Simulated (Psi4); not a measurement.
# U-wB97X-V/cc-pVTZ run of CH3 (methyl radical)

What is the energy change on altering one bond length of CH3 (methyl radical) at U-wB97X-V/cc-pVTZ? 

The results are computed with Psi4 1.11.

7 further runs of the same task are left out: 6 that didn't finish, 1 set aside as unsound or not needed.

**What is known from experiment.**

The values concern the free radical, except for two hyperfine splittings taken in condensed surroundings.

The adiabatic ionisation energy from ZEKE photoelectron spectroscopy of the gas-phase radical is 9.8380 ± 0.0004 eV, as compiled in [4]. Other reference works give 9.843 eV [5] and 9.84 eV [6] for the first ionisation energy.

The compiled electron affinity is 0.08 ± 0.03 eV [1]. Photoelectron imaging at 3.5 eV of a fragment from photodissociated pyruvate anions gave an adiabatic value of about 0.1 eV; the fragment was identified as CH₃⁻ with the help of a molecular dynamics simulation [2]. This is a consistency check rather than a finer measurement.

The compiled enthalpy of formation at 298 K is 145.7 kJ/mol [7] or 146.7 kJ/mol [8], and a standard value of 145.7 kJ/mol also appears in [9]. At 0 K it is 150.0 kJ/mol [8], the more direct counterpart of a calculation without thermal terms. At 298.16 K the gas has a compiled heat capacity Cp of 9.25 cal/(mol K) and an entropy of 46.38 cal/(mol K) [3].

The compiled H₂C–H dissociation energy is 462 kJ/mol [5], which matches a bond enthalpy near 298 K. A static well depth lies higher by roughly 30 kJ/mol, mainly because the radical loses zero-point energy when the bond breaks.

The radical is planar, with H–C–H angles of 120° [11]. Compiled C–H lengths are 1.074 Å [5], 1.079 Å [11] and 1.091 Å [10]. The last is unusually long against the accepted length of about 1.08 Å, and the other two are not a test at the level of a few thousandths of an ångström.

The isotropic ¹³C coupling, measured by EPR in liquid solution, is 3.85 mT as compiled in [13]. Out-of-plane vibration mixes carbon s character into the singly occupied orbital, so a calculation at the fixed planar geometry should fall below this value.

For CD₃, made by 248 nm photolysis of CD₃CN in a frozen ionic liquid at 50 K, the line separation is 3.3 G, against a quoted literature value of 3.4 G; the lines overlap the signal of another radical [12]. A calculated proton coupling must be divided by about 6.5 before its magnitude is compared.

Sources

[1] a printed reference work, on electron affinities of molecules and radicals
[2] "Photochemistry of the pyruvate anion produces CO2, CO, CH3–, CH3, and a low energy electron" (2022, doi:10.1038/s41467-022-28582-4)
[3] a printed reference work, on ab initio thermochemistry of hydrogen abstraction reactions
[4] a printed reference work, on photoelectron spectroscopy and thermochemistry of reactive organic molecules
[5] a printed reference work, on structure and properties of AH3 type molecules
[6] a printed reference work, on gas-phase proton affinities and ionisation energies
[7] a printed reference work, on hydrocarbon photochemistry in outer planet atmospheres
[8] a printed reference work, on gas-phase enthalpies of formation of atmospheric species
[9] a printed reference work, on standard thermodynamic properties of chemical substances
[10] a printed reference work, on fitting interatomic potentials for hydrocarbons
[11] a printed reference work, on INDO calculated versus experimental small molecule geometries
[12] "EPR Study of Radicals in Irradiated Ionic Liquids and Implications for the Radiation Stability of Ionic Liquid-Based Extraction Systems" (2007, arXiv:physics/0703027)
[13] a printed reference work, on EPR hyperfine couplings of sigma-type organic radicals

The runs below aren't set against these values.

### 1 The molecule

CH3: 4 atoms, total charge 0, spin state doublet. As SMILES, `[CH3]`. The shape is that of a PBE0-D4/def2-TZVP optimisation.

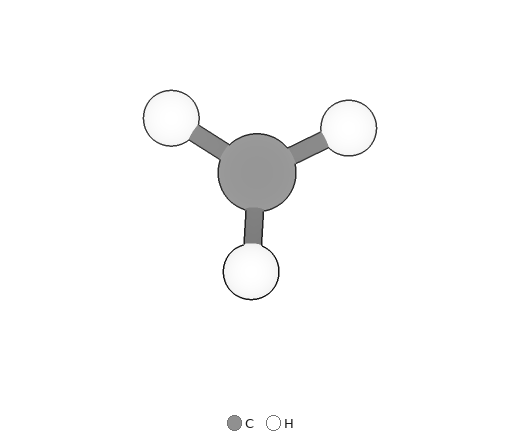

The structure, seen from a chosen angle (carbon grey, hydrogen white).

### 2 The energy at U-wB97X-V/cc-pVTZ

Contents of ch3.xyz:

```xyz
4
CH3
C      0.000000     0.000000     0.000000
H      0.091200     0.901900     0.587200
H     -0.883200    -0.167600    -0.598700
H      0.792000    -0.734300     0.011400
```

Contents of run.py:

```python
import psi4

psi4.set_memory(1600000000)
psi4.set_num_threads(1)
psi4.core.set_output_file('run.log', False)

with open('ch3.xyz') as f:
    atoms = ''.join(f.readlines()[2:])
mol = psi4.geometry('0 2\n' + atoms + 'symmetry c1')

options = {'basis': 'cc-pVTZ', 'reference': 'uks', 'puream': True, 'e_convergence': 1e-09, 'd_convergence': 1e-08, 'scf_type': 'pk', 'dft_radial_points': 99, 'dft_spherical_points': 590, 'maxiter': 100}
psi4.set_options(options)

e_tot = psi4.energy("wb97x-v")
print('E =', round(e_tot, 9))
```

On the command line:

```sh
$ python run.py
```

run.log:

```text
[...]
  Running in c1 symmetry.
[...]
  Nuclear repulsion =    9.667585378401819
[...]
  Multiplicity = 2
[...]
  Nalpha       = 5
  Nbeta        = 4
[...]
    Number of basis functions: 72
[...]
   @UKS iter   1:   -39.78204521872137   -5.62196e-01   4.56859e-03 ADIIS/DIIS
[...]
   @UKS iter   9:   -39.83531730464157   -4.21352e-12   3.69931e-09 DIIS
[...]
   @S^2 Observed:                7.530984604E-01
[...]
    Orbital Energies [Eh]
    ---------------------
    Alpha Occupied:
       1A    -10.278695     2A     -0.814421     3A     -0.528901
       4A     -0.528890     5A     -0.333420
    Alpha Virtual:
       6A      0.131819     7A      0.200757     8A      0.200758
       9A      0.341828    10A      0.341838    11A      0.404074
      12A      0.433101    13A      0.564102    14A      0.578639
      15A      0.578648    16A      0.661376    17A      0.661381
      18A      0.944985    19A      0.986962    20A      1.001450
      21A      1.001464    22A      1.072189    23A      1.184061
      24A      1.184082    25A      1.355962    26A      1.355990
[...]
  @UKS Final Energy:   -39.83531730464157
   => Energetics <=
    Nuclear Repulsion Energy =              9.6675853784018191
    One-Electron Energy =                 -71.6299036121069435
    Two-Electron Energy =                  26.4056970018992807
    DFT Exchange-Correlation Energy =      -4.3163708808709806
    Empirical Dispersion Energy =           0.0000000000000000
    VV10 Nonlocal Energy =                  0.0376748080352525
    Total Energy =                        -39.8353173046415705
[...]
 Multipole Moments:
 ------------------------------------------------------------------------------------
     Multipole            Electronic (a.u.)      Nuclear  (a.u.)        Total (a.u.)
 ------------------------------------------------------------------------------------
 L = 1.  Multiply by 2.5417464519 to convert [e a0] to [Debye]
 Dipole X            :          0.0000048            0.0000000            0.0000048
 Dipole Y            :          0.0000114            0.0000000            0.0000114
 Dipole Z            :          0.0000560           -0.0000749           -0.0000188
 Magnitude           :                                                    0.0000225
[...]
```

Standard output:

```text
E = -39.835317305
```

Wall time 84 s (1 thread of Intel Xeon at 2.50GHz (Skylake/Cascade Lake), shared host); peak memory 0.78 GiB.

### 3 The distorted shape at the same level

Contents of ch3.in:

```
memory 1600 mb

molecule system {
  0 2
  C
  H 1 R2
  H 1 R3 2 A3
  H 1 R4 2 A4 3 D4

  R2 = 1.080067
  R3 = 1.9441
  A3 = 119.99905
  R4 = 1.080088
  A4 = 120.00322
  D4 = 179.99526
  symmetry c1
  no_reorient
  no_com
}

set {
  reference uks
  puream true
  e_convergence 1e-09
  d_convergence 1e-08
  scf_type pk
  dft_radial_points 99
  dft_spherical_points 590
  maxiter 100
}

energy_value, wavefunction = energy('wb97x-v/cc-pVTZ', return_wfn=True)
print_variables()
```

On the command line:

```sh
$ psi4 -n 1 ch3.in ch3.out
```

ch3.out:

```text
[...]
  Running in c1 symmetry.
[...]
  Nuclear repulsion =    8.194087442197848
[...]
  Multiplicity = 2
[...]
  Nalpha       = 5
  Nbeta        = 4
[...]
    Number of basis functions: 72
[...]
   @UKS iter   1:   -39.59526071140756   -6.13482e-01   5.11353e-03 ADIIS/DIIS
[...]
   @UKS iter  15:   -39.69504568091909   -1.04663e-11   4.09898e-09 DIIS
[...]
   @S^2 Observed:                9.169006744E-01
[...]
    Orbital Energies [Eh]
    ---------------------
    Alpha Occupied:
       1A    -10.333935     2A     -0.805060     3A     -0.546884
       4A     -0.415522     5A     -0.348475
    Alpha Virtual:
       6A      0.007820     7A      0.148838     8A      0.194640
       9A      0.338183    10A      0.369356    11A      0.375740
      12A      0.393364    13A      0.494530    14A      0.562543
      15A      0.570617    16A      0.631530    17A      0.653315
      18A      0.751283    19A      0.794519    20A      0.897456
      21A      0.991774    22A      0.995126    23A      1.113094
      24A      1.146929    25A      1.183886    26A      1.186533
[...]
  @UKS Final Energy:   -39.69504568091909
   => Energetics <=
    Nuclear Repulsion Energy =              8.1940874421978478
    One-Electron Energy =                 -68.5819290423183929
    Two-Electron Energy =                  24.8501891521957887
    DFT Exchange-Correlation Energy =      -4.1950061746940319
    Empirical Dispersion Energy =           0.0000000000000000
    VV10 Nonlocal Energy =                  0.0376129416996989
    Total Energy =                        -39.6950456809190868
[...]
 Multipole Moments:
 ------------------------------------------------------------------------------------
     Multipole            Electronic (a.u.)      Nuclear  (a.u.)        Total (a.u.)
 ------------------------------------------------------------------------------------
 L = 1.  Multiply by 2.5417464519 to convert [e a0] to [Debye]
 Dipole X            :         -0.0000344            0.0000579            0.0000236
 Dipole Y            :         -0.7484995            0.5603319           -0.1881676
 Dipole Z            :          0.4321534           -0.3235219            0.1086315
 Magnitude           :                                                    0.2172737
[...]
```

It took 2.2 min on 1 thread of Intel Xeon at 2.50GHz (Skylake/Cascade Lake), shared host; peak memory 0.76 GiB.

### 4 Outcome

Level: U-wB97X-V/cc-pVTZ.

| quantity | value |
| --- | --- |
| first shape: total energy | -39.83532 Eh |
| first shape: dipole moment | 0.00 D |
| first shape: HOMO energy (highest over α and β) | -9.07 eV |
| first shape: LUMO energy (lowest over α and β) | 0.62 eV |
| first shape: ⟨S²⟩ | 0.753 |
| distorted shape: total energy | -39.69505 Eh |
| distorted shape: dipole moment | 0.55 D |
| distorted shape: HOMO energy (highest over α and β) | -9.48 eV |
| distorted shape: LUMO energy (lowest over α and β) | 0.21 eV |
| distorted shape: ⟨S²⟩ | 0.917 |
| energy change with the C1–H3 bond stretched from 1.080 to 1.944 Å | 3.817 eV |

**Reading.** With the C1–H3 bond stretched from 1.080 to 1.944 Å the energy rises by 3.82 eV (88 kcal/mol). The first shape isn't relaxed at this level, so the change isn't measured from a minimum. ⟨S²⟩ (distorted shape) is 0.92 where a pure doublet has 0.75: the reference is spin-contaminated.
